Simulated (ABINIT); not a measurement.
# SiC (Moissanite) (P6_3mc) in ABINIT: notebook

One crystal, SiC (Moissanite), is run at these levels: PBEsol, PBE; tasks: effective masses, optical spectrum, GW quasiparticle levels, dielectric tensor.

Everything below comes from runs of ABINIT 10.8.3 (patched build). Logs are shortened: lines on timing, memory, paths and dates and some standing lists are left out, and cuts for length are marked. The log counts tension as positive stress, the text compression.

**Experimental background.**

From a printed reference work, data compilation, for a bulk crystal of SiC at 300 K: high-frequency dielectric constant 6.52.

How close the calculation comes is told below.

### Step 1. The structure

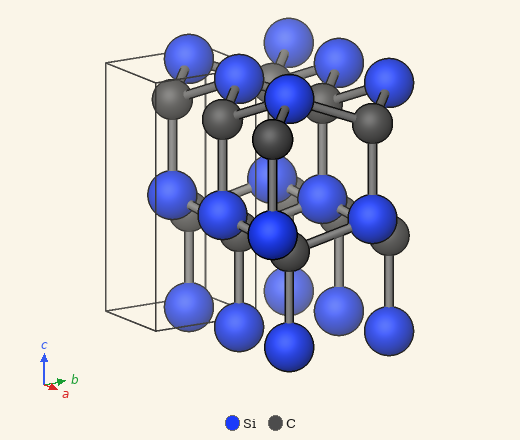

The structure, seen slightly off an axis (silicon blue, carbon dark grey).

### Step 2. Effective masses, PBEsol

run.abi reads:

```
# Datasets
ndtset 3

# Pseudopotentials
pp_dirpath "./"
pseudos "Si.upf, C.upf"

# Structure
acell 3*1.0 Angstrom
rprim
     3.0760000000     0.0000000000     0.0000000000
    -1.5380000000     2.6638941420     0.0000000000
     0.0000000000     0.0000000000     5.0480000000
ntypat 2
znucl 14 6
natom 4
typat 1 1 2 2
xred
            2/3            1/3            1/2
            1/3            2/3            0.0
            2/3            1/3   0.8850000000
            1/3            2/3   0.3850000000

# Plane-wave basis
ecut 37.0

# Exchange and correlation
ixc -116133

# Bands and occupations
occopt 1

# SCF cycle
nstep 80
diemac 6.0

# Output
iomode 3
prteig 0
prtebands 0

# Dataset 1: ground state
kptopt1 1
ngkpt1 7 7 4
nshiftk1 1
shiftk1 0.0 0.0 0.0
nband1 8
tolvrs1 1.0e-14
prtden1 1
prtwf1 0

# Datasets 2 and 3: the band edges
kptopt2 0
nkpt2 2
kpt2
  0.0 0.0 0.0
  3/8 1/4 0.0
istwfk2 2*1
nband2 13
getden2 1
kptopt3 0
nkpt3 2
kpt3
  0.0 0.0 0.0
  3/8 1/4 0.0
istwfk3 2*1
nband3 13
getden3 1

# Dataset 2: bands at fixed density
iscf2 -2
nbdbuf2 2
tolwfr2 1.0e-20
nstep2 200

# Dataset 3: effective masses
iscf3 -3
getwfk3 2
rfelfd3 2
rfdir3 1 1 1
nqpt3 1
qpt3 0.0 0.0 0.0
tolwfr3 1.0e-20
nbdbuf3 2
nstep3 200
efmas3 1
efmas_bands3 8 8 9 9
efmas_calc_dirs3 1
efmas_n_dirs3 5
efmas_dirs3
  1 0 0
  0 1 0
  0 0 1
  1 1 0
  1 1 1
efmas_ntheta3 60
prtwf3 0
prtden3 0
prtpot3 0
```

Potentials or basis: PseudoDojo NC SR PBEsol v0.4.1 standard.

Launch:

```sh
$ abinit run.abi > log 2>&1
```

run.abo:

```text
.Version 10.8.3 of ABINIT
 DATASET    1 : space group P6_3 m c (#186); Bravais hP (primitive hexag.)
================================================================================
 Values of the parameters that define the memory need for DATASET  1.
     intxc =       0    ionmov =       0      iscf =       7    lmnmax =       6
     lnmax =       6     mgfft =      54  mpssoang =       3    mqgrid =    3001
     natom =       4  nloc_mem =       1    nspden =       1   nspinor =       1
    nsppol =       1      nsym =      12    n1xccc =    2501    ntypat =       2
    occopt =       1   xclevel =       2
       mpw =        3026          nfft =       55296          nkpt =          24
================================================================================
================================================================================

 DATASET    2 : space group P6_3 m c (#186); Bravais hP (primitive hexag.)
================================================================================
 Values of the parameters that define the memory need for DATASET  2.
     intxc =       0    ionmov =       0      iscf =      -2    lmnmax =       6
     lnmax =       6     mgfft =      54  mpssoang =       3    mqgrid =    3001
     natom =       4  nloc_mem =       1    nspden =       1   nspinor =       1
    nsppol =       1      nsym =      12    n1xccc =    2501    ntypat =       2
    occopt =       1   xclevel =       2
       mpw =        3002          nfft =       55296          nkpt =           2
================================================================================
================================================================================

 DATASET    3 : space group P6_3 m c (#186); Bravais hP (primitive hexag.)
================================================================================
 Values of the parameters that define the memory need for DATASET  3 (RF).
     intxc =       0      iscf =      -3    lmnmax =      18     lnmax =       6
     mgfft =      54  mpssoang =       3    mqgrid =    3001     natom =       4
  nloc_mem =       1    nspden =       1   nspinor =       1    nsppol =       1
      nsym =      12    n1xccc =    2501    ntypat =       2    occopt =       1
   xclevel =       2
      nfft =       55296          nkpt =           2
================================================================================
================================================================================

--------------------------------------------------------------------------------
------------- Echo of variables that govern the present computation ------------
--------------------------------------------------------------------------------
 -outvars: echo values of preprocessed input variables --------
            acell      1.8897261259E+00  1.8897261259E+00  1.8897261259E+00 Bohr
              amu      2.80855000E+01  1.20110000E+01
           diemac      6.00000000E+00
             ecut      3.70000000E+01 Hartree
           getden1          0
           getden2          1
           getden3          1
           getwfk1          0
           getwfk2          0
           getwfk3          2
             iscf1          7
             iscf2         -2
             iscf3         -3
              ixc     -116133
           jdtset        1    2    3
           kptopt1          1
           kptopt2          0
           kptopt3          0
         kptrlatt        7    0    0      0    7    0      0    0    4
          kptrlen1     3.81573499E+01
          kptrlen2     3.00000000E+01
          kptrlen3     3.00000000E+01
            natom           4
            nband1          8
            nband2         13
            nband3         13
           nbdbuf1          0
           nbdbuf2          2
           nbdbuf3          2
           ndtset           3
            ngfft          32      32      54
             nkpt1         24
             nkpt2          2
             nkpt3          2
             nqpt1          0
             nqpt2          0
             nqpt3          1
            nstep1         80
            nstep2        200
            nstep3        200
             nsym          12
           ntypat           2
        optdriver1          0
        optdriver2          0
        optdriver3          1
           prtden1          1
           prtden2          1
           prtden3          0
        prtebands           0
           prteig           0
            prtwf1          0
            prtwf2          1
            prtwf3          0
           rfelfd1          0
           rfelfd2          0
[... 279 lines left out ...]
    4        2.00000          4.22719822
================================================================================

 ----iterations are completed or convergence reached----

 Mean square residual over all n,k,spin=   55.553E-22; max=  97.828E-22
 reduced coordinates (array xred) for    4 atoms
       0.666666666667      0.333333333333      0.500000000000
       0.333333333333      0.666666666667      0.000000000000
       0.666666666667      0.333333333333      0.885000000000
       0.333333333333      0.666666666667      0.385000000000

 cartesian coordinates (angstrom) at end:
    1      1.53800000000000     0.88796471400000     2.52400000000000
    2      0.00000000000000     1.77592942800000     0.00000000000000
    3      1.53800000000000     0.88796471400000     4.46748000000000
    4      0.00000000000000     1.77592942800000     1.94348000000000
 length scales=  1.889726125908  1.889726125908  1.889726125908 bohr
              =  1.000000000000  1.000000000000  1.000000000000 angstroms
 Eigenvalues (hartree) for nkpt=   2  k points:
 kpt#   1, nband= 13, wtk=  1.00000, kpt=  0.0000  0.0000  0.0000 (reduced coord)
  -0.30849   -0.17847   -0.05179    0.21306    0.21306    0.26044    0.26044    0.27038
   0.43782    0.48939    0.50673    0.50673    0.54518
 kpt#   2, nband= 13, wtk=  1.00000, kpt=  0.3750  0.2500  0.0000 (reduced coord)
  -0.15914   -0.12946    0.00298    0.03747    0.03964    0.10090    0.13165    0.13790
   0.35975    0.51872    0.56658    0.60484    0.60602
[... 4 lines left out ...]
--- !DatasetInfo
iteration_state: {dtset: 3, }
dimensions: {natom: 4, nkpt: 2, mband: 13, nsppol: 1, nspinor: 1, nspden: 1, mpw: 3002, }
cutoff_energies: {ecut:  37.0, pawecutdg:  -1.0, }
electrons: {nelect:   1.60000000E+01, charge:   0.00000000E+00, occopt:   1.00000000E+00, tsmear:   1.00000000E-02, }
meta: {optdriver: 1, rfelfd: 2, }
...

 mkfilename : getwfk/=0, take file _WFK from output of DATASET   2.

 mkfilename : getden/=0, take file _DEN from output of DATASET   1.

 Real(R)+Recip(G) space primitive vectors, cartesian coordinates (Bohr,Bohr^-1):
 R(1)=  5.8127976  0.0000000  0.0000000  G(1)=  0.1720342  0.0993240  0.0000000
 R(2)= -2.9063988  5.0340304  0.0000000  G(2)=  0.0000000  0.1986480  0.0000000
 R(3)=  0.0000000  0.0000000  9.5393375  G(3)=  0.0000000  0.0000000  0.1048291
 Unit cell volume ucvol=  2.7913818E+02 bohr^3
 Angles (23,13,12)=  9.00000000E+01  9.00000000E+01  1.20000000E+02 degrees
 setup1 : take into account q-point for computing boxcut.

 getcut: wavevector=  0.0000  0.0000  0.0000  ngfft=  32  32  54
         ecut(hartree)=     37.000   => boxcut(ratio)=   2.01048

--- Pseudopotential description ------------------------------------------------
- pspini: atom type   1  psp file is ./Si.upf
  14.00000   4.00000  180301                  znucl, zion, pspdat
12 -116133 2 -1 1510                          pspcod,pspxc,lmax,lloc,mmax
     nproj     2     2     2

- pspini: atom type   2  psp file is ./C.upf
   6.00000   4.00000  180301                  znucl, zion, pspdat
12 -116133 1 -1 1248                          pspcod,pspxc,lmax,lloc,mmax
     nproj     2     2     0

--------------------------------------------------------------------------------

 ==>  initialize data related to q vector <==

 The list of irreducible perturbations for this q vector is:
    1)    idir= 1    ipert=   5
    2)    idir= 2    ipert=   5
    3)    idir= 3    ipert=   5

================================================================================
[... 226 lines left out ...]
 2DEtotal=   -0.7681474119E+01 Ha. Also 2DEtotal=   -0.209023559182E+03 eV
    (  non-var. 2DEtotal :   -7.6814741186E+00 Ha)

 CALCULATION OF EFFECTIVE MASSES
 NOTE : Additional infos (eff. mass eigenvalues, eigenvectors and, if degenerate, average mass) are available in stdout.

 K-point ( 0.000, 0.000, 0.000) | band =     8
 Effective mass tensor:
             -1.7774835193              0.0000000000             -0.0000000026
              0.0000000000             -1.7774835195              0.0000000002
             -0.0000000026              0.0000000002             -0.1866644093
 Effective mass tensor eigenvalues:
             -1.7774835195             -1.7774835193             -0.1866644093
 Angular average effective mass 1/(<1/m>)=  -0.4627919954
 Angular average effective mass for Frohlich model (<m**0.5>)**2=  -0.6702247110
 Effective masses along directions: (cart. coord. / red. coord. -> eff. mass)
    1:   1.000000  0.000000  0.000000 /   0.894427 -0.447214  0.000000 ->  -1.7774835193
    2:   0.000000  1.000000  0.000000 /   0.000000  1.000000  0.000000 ->  -1.7774835195
    3:   0.000000  0.000000  1.000000 /   0.000000  0.000000  1.000000 ->  -0.1866644093
    4:   0.707107  0.707107  0.000000 /   0.939071  0.343724  0.000000 ->  -1.7774835194
    5:   0.577350  0.577350  0.577350 /   0.511166  0.187100  0.838870 ->  -0.4627919964

 K-point ( 0.375, 0.250, 0.000) | band =     9
 Effective mass tensor:
              0.4955905517              0.0068638541              0.0000002804
              0.0068638541              0.4876655175              0.0000000399
              0.0000002804              0.0000000399              0.2944808132
 Effective mass tensor eigenvalues:
              0.2944808132              0.4837025040              0.4995535652
 Angular average effective mass 1/(<1/m>)=   0.4018764546
 Angular average effective mass for Frohlich model (<m**0.5>)**2=   0.4095380596
 Effective masses along directions: (cart. coord. / red. coord. -> eff. mass)
    1:   1.000000  0.000000  0.000000 /   0.894427 -0.447214  0.000000 ->   0.4954939435
    2:   0.000000  1.000000  0.000000 /   0.000000  1.000000  0.000000 ->   0.4875704541
    3:   0.000000  0.000000  1.000000 /   0.000000  0.000000  1.000000 ->   0.2944808132
    4:   0.707107  0.707107  0.000000 /   0.939071  0.343724  0.000000 ->   0.4984594986
    5:   0.577350  0.577350  0.577350 /   0.511166  0.187100  0.838870 ->   0.4049585972

 END OF EFFECTIVE MASSES SECTION

================================================================================

 ---- first-order wavefunction calculations are completed ----

 Total localisation tensor (bohr^2) in cartesian coordinates
  WARNING : still subject to testing - especially symmetries.
      direction              matrix element
   alpha     beta       real part   imaginary part
     1        1       3.2878290748   -0.0000000000
     1        2      -1.1875428739    0.0000000000
     1        3       0.0000000000    0.0000000000
     2        1      -1.1875428739    0.0000000000
     2        2       2.0568845938   -0.0000000000
     2        3       0.0000000000    0.0000000000
     3        1       0.0000000000    0.0000000000
     3        2       0.0000000000    0.0000000000
     3        3       1.6301437099   -0.0000000000

 respfn : d/dk was computed, but no 2DTE, so no DDB output.

== END DATASET(S) ==============================================================
================================================================================

 -outvars: echo values of variables after computation  --------
            acell      1.8897261259E+00  1.8897261259E+00  1.8897261259E+00 Bohr
           etotal1    -2.0510186743E+01
           etotal3    -7.6814741187E+00
            fcart1    -0.0000000000E+00 -0.0000000000E+00  1.4618027488E-02
                      -0.0000000000E+00 -0.0000000000E+00  1.4618027488E-02
                      -0.0000000000E+00 -0.0000000000E+00 -1.4618027488E-02
                      -0.0000000000E+00 -0.0000000000E+00 -1.4618027488E-02
            rprim      3.0760000000E+00  0.0000000000E+00  0.0000000000E+00
                      -1.5380000000E+00  2.6638941420E+00  0.0000000000E+00
                       0.0000000000E+00  0.0000000000E+00  5.0480000000E+00
           strten1    -5.9271727600E-05 -5.9271727448E-05  1.1143418123E-04
                       0.0000000000E+00  0.0000000000E+00  0.0000000000E+00
           xangst      1.5380000000E+00  8.8796471400E-01  2.5240000000E+00
                       4.6499135935E-17  1.7759294280E+00  0.0000000000E+00
                       1.5380000000E+00  8.8796471400E-01  4.4674800000E+00
                       4.6499135935E-17  1.7759294280E+00  1.9434800000E+00
             xred      6.6666666667E-01  3.3333333333E-01  5.0000000000E-01
                       3.3333333333E-01  6.6666666667E-01  0.0000000000E+00
                       6.6666666667E-01  3.3333333333E-01  8.8500000000E-01
                       3.3333333333E-01  6.6666666667E-01  3.8500000000E-01
 Calculation completed.
```

Wall time 31 s (1 thread of Arm Neoverse V2, shared host); peak memory 0.2 GiB.

What came out:

```yaml
Free_energy: -558.1106 eV
Pressure: 0.1 GPa
Largest_force: 0.752 eV/Å
```

Forces in eV/Å, atoms in the order of the input:
```
Si   0.000  0.000  0.752
Si   0.000  0.000  0.752
C    0.000  0.000 -0.752
C    0.000  0.000 -0.752
```

Effective masses (electron masses):
| k point | band | state | eigenvalues of the tensor | along 100, 010, 001, 110, 111 |
| --- | --- | --- | --- | --- |
| (0.00, 0.00, 0.00) | 8 | filled | -1.778, -1.778, -0.187 | -1.778, -1.778, -0.187, -1.778, -0.463 |
| (0.38, 0.25, 0.00) | 9 | empty | 0.294, 0.484, 0.500 | 0.495, 0.488, 0.294, 0.498, 0.405 |

Caveat: the masses are taken at a mesh point that needn't be the band's extremum.

[end of part 1 of 4]
